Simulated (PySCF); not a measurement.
**AsF3 (arsenic trifluoride) at revPBE/cc-pVDZ**

What is the energy change on altering one bond length of AsF3 (arsenic trifluoride) at revPBE/cc-pVDZ? The job is set up through a Python script.

The calculation is run with PySCF 2.14.0.

2 further runs of the same task are left out: 2 set aside as unsound or not needed. Runs told in other sessions of the task aren't counted.

**Experimental background.**

Arsenic trifluoride is a pyramidal molecule of C₃ᵥ symmetry. The values below are for the gas and are taken from reference works.

The As–F bond length is given as 1.706 Å [8], as 1.710 Å from electron diffraction and microwave work [7], and, in an older value, as 1.712 ± 0.005 Å [9]. The F–As–F angle is given as 95.8° [5], 95.9°, again from electron diffraction and microwave work [7], and 96.2° [6]. These values span 0.006 Å and 0.4°. A rotational constant of 0.1961011 cm⁻¹ is listed [10]; its size matches B, for rotation about an axis perpendicular to the threefold axis. Arsenic and fluorine each have a single stable isotope, so it refers to one isotopologue.

The vibrational frequencies are 738.5 cm⁻¹ for the symmetric stretch ν₁ (A₁), 336.8 cm⁻¹ for the symmetric bend ν₂ (A₁), 698.8 cm⁻¹ for the degenerate stretch ν₃ (E) and 262.0 cm⁻¹ for the degenerate bend ν₄ (E) [4]. Anharmonicity places observed stretching fundamentals below the harmonic frequencies, here by roughly 1%, which is far more than the last quoted digit.

The electric dipole moment is 2.59 ± 0.05 D [3]. In the ultraviolet photoelectron spectrum the first band, assigned to ionisation from an a₁ orbital, has a vertical energy of 13.00 eV [11].

The enthalpy of formation of the gas from the elements is −187.80 kcal/mol at 298 K and −186.82 kcal/mol at 0 K [2]. An older compilation gives −218.3 kcal/mol at 25 °C [1]; this is about 30 kcal/mol more negative than the usual value, near −188 kcal/mol, and is doubtful. Zero-point energy is greater in the molecule than in the elements from which it forms, so a static reaction energy should be more negative than the 0 K enthalpy, by roughly 2 kcal/mol.

Sources

[1] a printed reference work, on standard heats of formation of inorganic compounds
[2] a printed reference work, on standard thermochemical data for arsenic and barium compounds
[3] a printed reference work, on gas-phase electric dipole moments of inorganic molecules
[4] a printed reference work, on vibrational frequencies of pyramidal inorganic molecules and ions
[5] a printed reference work, on bond angles and electron pair repulsion in molecules
[6] a printed reference work, on shapes of AB3 molecules and bond angles
[7] a printed reference work, on gas-phase structures of small inorganic molecules
[8] a printed reference work, on bond lengths and angles of gas-phase molecules
[9] a printed reference work, on bonding and structure of organoarsenic and organoantimony compounds
[10] a printed reference work, on rotational constants and geometries of four-atomic molecules
[11] a printed reference work, on ultraviolet photoelectron ionization energies of small molecules

The runs below aren't set against these values.

## 1. The system as given

AsF3: 4 atoms, total charge 0, spin state singlet. SMILES: `F[As](F)F`. The shape comes from GFN2-xTB, which is rough for such elements, and wasn't checked as a minimum.

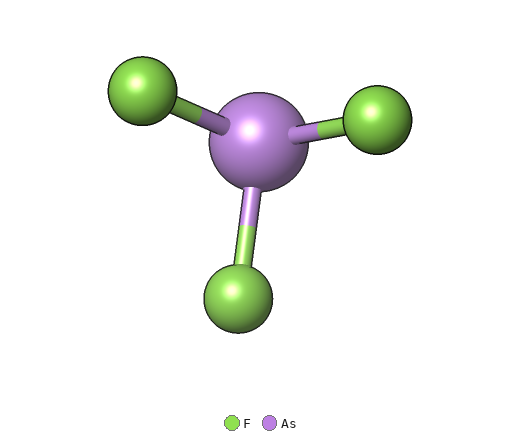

The structure, seen from a chosen angle (fluorine green, arsenic purple).

## 2. A single-point energy at revPBE/cc-pVDZ

Contents of input.py:

```python
from pyscf import gto, dft

molecule = gto.M(
    atom='''
F     -0.798390     0.757346     2.525959
As    -0.932089    -0.922583    -0.253582
F      2.251590    -1.574747    -0.201747
F     -0.521130     1.739984    -2.070630
''',
    max_memory=1860,
    spin=0,
    unit='bohr',
    verbose=4,
    basis='cc-pvdz',
)

mf = dft.RKS(molecule)
mf.xc = 'revpbe'
mf.grids.level = 5
mf.conv_tol = 1e-10
mf.kernel()
if not mf.converged:
    mf = mf.newton().run(mf.mo_coeff, mf.mo_occ)

e_final = mf.e_tot
print('E(%s) = %.9f' % ('REVPBE', e_final))
```

Launch:

```
$ OMP_NUM_THREADS=1 python input.py
```

Log:

```text
PySCF version 2.14.0

[INPUT] num. atoms = 4
[INPUT] num. electrons = 60
[INPUT] charge = 0
[INPUT] spin (= nelec alpha-beta = 2S) = 0
[INPUT] symmetry False subgroup None
[INPUT] Mole.unit = bohr
[INPUT] Symbol           X                Y                Z      unit          X                Y                Z       unit  Magmom
[INPUT]  1 F     -0.422489793426   0.400770243981   1.336679938518 AA   -0.798390000000   0.757346000000   2.525959000000 Bohr   0.0
[INPUT]  2 As    -0.493240257349  -0.488209898782  -0.134189815500 AA   -0.932089000000  -0.922583000000  -0.253582000000 Bohr   0.0
[INPUT]  3 F      1.191490116335  -0.833320225365  -0.106759914771 AA    2.251590000000  -1.574747000000  -0.201747000000 Bohr   0.0
[INPUT]  4 F     -0.275770119927   0.920759880165  -1.095730208247 AA   -0.521130000000   1.739984000000  -2.070630000000 Bohr   0.0

nuclear repulsion = 325.74976814167
number of shells = 21
number of NR pGTOs = 155
number of NR cGTOs = 69
basis = cc-pvdz
ecp = {}

******** <class 'pyscf.dft.rks.RKS'> ********
method = RKS
initial guess = minao
damping factor = 0
level_shift factor = 0
DIIS = <class 'pyscf.scf.diis.CDIIS'>
diis_start_cycle = 1
diis_space = 8
diis_damp = 0
SCF conv_tol = 1e-10
SCF conv_tol_grad = None
SCF max_cycles = 50
direct_scf = True
direct_scf_tol = 1e-13
XC library pyscf.dft.libxc version 7.0.0
    S. Lehtola, C. Steigemann, M. J.T. Oliveira, and M. A.L. Marques.,  SoftwareX 7, 1–5 (2018)
XC functionals = revpbe
    Y. Zhang and W. Yang.,  Phys. Rev. Lett. 80, 890 (1998)
    J. P. Perdew, K. Burke, and M. Ernzerhof.,  Phys. Rev. Lett. 77, 3865 (1996)
    J. P. Perdew, K. Burke, and M. Ernzerhof.,  Phys. Rev. Lett. 78, 1396 (1997)
radial grids:
    Treutler-Ahlrichs [JCP 102, 346 (1995); DOI:10.1063/1.469408] (M4) radial grids

becke partition: Becke, JCP 88, 2547 (1988); DOI:10.1063/1.454033
pruning grids: <function nwchem_prune>
grids dens level: 5
symmetrized grids: False
atomic radii adjust function: <function treutler_atomic_radii_adjust>
small_rho_cutoff = 0
Set gradient conv threshold to 1e-05
Initial guess from minao.
tot grids = 176376
init E= -2534.78179896169
  HOMO = -0.337060229202044  LUMO = -0.0677159161861892  gap/eV = 7.32923
cycle= 1 E= -2534.97368623748  delta_E= -0.192  |g|= 1.04  |ddm|= 1.94
  HOMO = -0.177249962673494  LUMO = -0.0494594623324016  gap/eV = 3.47736
cycle= 2 E= -2533.98343931099  delta_E= 0.99  |g|= 2.54  |ddm|= 2.12
  HOMO = -0.290740278245675  LUMO = -0.0483802334930731  gap/eV = 6.59495
cycle= 3 E= -2535.16585640388  delta_E= -1.18  |g|= 0.0563  |ddm|= 1.58
  HOMO = -0.300817808649245  LUMO = -0.0608811911679242  gap/eV = 6.52901
cycle= 4 E= -2535.16679225433  delta_E= -0.000936  |g|= 0.0345  |ddm|= 0.123
  HOMO = -0.297983473565316  LUMO = -0.0573013164140789  gap/eV = 6.54930
cycle= 5 E= -2535.16713161733  delta_E= -0.000339  |g|= 0.00442  |ddm|= 0.0379
  HOMO = -0.298040595351214  LUMO = -0.0572841937333565  gap/eV = 6.55132
cycle= 6 E= -2535.16713342296  delta_E= -1.81e-06  |g|= 0.00312  |ddm|= 0.00412
  HOMO = -0.298077353429198  LUMO = -0.0572682597528446  gap/eV = 6.55275
cycle= 7 E= -2535.16713516637  delta_E= -1.74e-06  |g|= 0.000322  |ddm|= 0.002
  HOMO = -0.298081282045175  LUMO = -0.0572616582532168  gap/eV = 6.55304
cycle= 8 E= -2535.16713518478  delta_E= -1.84e-08  |g|= 3.69e-05  |ddm|= 0.000215
  HOMO = -0.298084707700864  LUMO = -0.0572646993438729  gap/eV = 6.55305
cycle= 9 E= -2535.16713518502  delta_E= -2.42e-10  |g|= 7.65e-06  |ddm|= 2.88e-05
  HOMO = -0.298084350470029  LUMO = -0.0572641460463664  gap/eV = 6.55305
cycle= 10 E= -2535.16713518503  delta_E= -1.09e-11  |g|= 4.49e-06  |ddm|= 7.26e-06
  HOMO = -0.298084193130413  LUMO = -0.0572640738895194  gap/eV = 6.55305
Extra cycle  E= -2535.16713518502  delta_E= 1.68e-11  |g|= 1.12e-05  |ddm|= 9.94e-06
converged SCF energy = -2535.16713518502
E(REVPBE) = -2535.167135185
```

Wall time 11 s (1 thread of Arm Neoverse V2, shared host); peak memory 0.36 GiB.

## 3. The distorted shape

Contents of input.xyz:

```xyz
4
AsF3
F     -0.411878     0.534108     1.557296
As    -0.493240    -0.488210    -0.134190
F      1.191490    -0.833320    -0.106760
F     -0.275770     0.920760    -1.095730
```

Contents of calc.py:

```python
from pyscf import gto, dft

mol = gto.M(
    atom='input.xyz',
    charge=0,
    spin=0,
    verbose=3,
    max_memory=1860,
    basis='cc-pvdz',
)

calc0 = dft.RKS(mol, xc='revpbe')
calc0.conv_tol = 1e-10
calc0.grids.level = 5
calc0.kernel()
if not calc0.converged:
    calc0 = calc0.newton().run(calc0.mo_coeff, calc0.mo_occ)

e_tot = calc0.e_tot
print('E = %.10f Eh' % e_tot)
```

Launch:

```
$ OMP_NUM_THREADS=1 python calc.py
```

Log:

```text
converged SCF energy = -2535.1562302371
E = -2535.1562302371 Eh
```

It took 12 s on 1 thread of Arm Neoverse V2, shared host; peak memory 0.36 GiB.

## 4. Summary of results

Level: revPBE/cc-pVDZ.

| quantity | value |
| --- | --- |
| first shape: total energy | -2535.16714 Eh |
| first shape: dipole moment | 2.53 D |
| first shape: HOMO energy | -8.11 eV |
| first shape: LUMO energy | -1.56 eV |
| first shape: HOMO–LUMO gap | 6.55 eV |
| distorted shape: total energy | -2535.15623 Eh |
| distorted shape: dipole moment | 3.21 D |
| distorted shape: HOMO energy | -7.89 eV |
| distorted shape: LUMO energy | -2.61 eV |
| distorted shape: HOMO–LUMO gap | 5.28 eV |
| energy change with the F1–As2 bond stretched from 1.720 to 1.978 Å | 0.297 eV |

What this shows: With the F1–As2 bond stretched from 1.720 to 1.978 Å the energy rises by 0.30 eV (28.6 kJ/mol). The first shape isn't relaxed at this level, so the change isn't measured from a minimum. Mulliken charges (distorted shape) run from -0.37 on F1 to +0.96 on As2; they depend strongly on the basis.
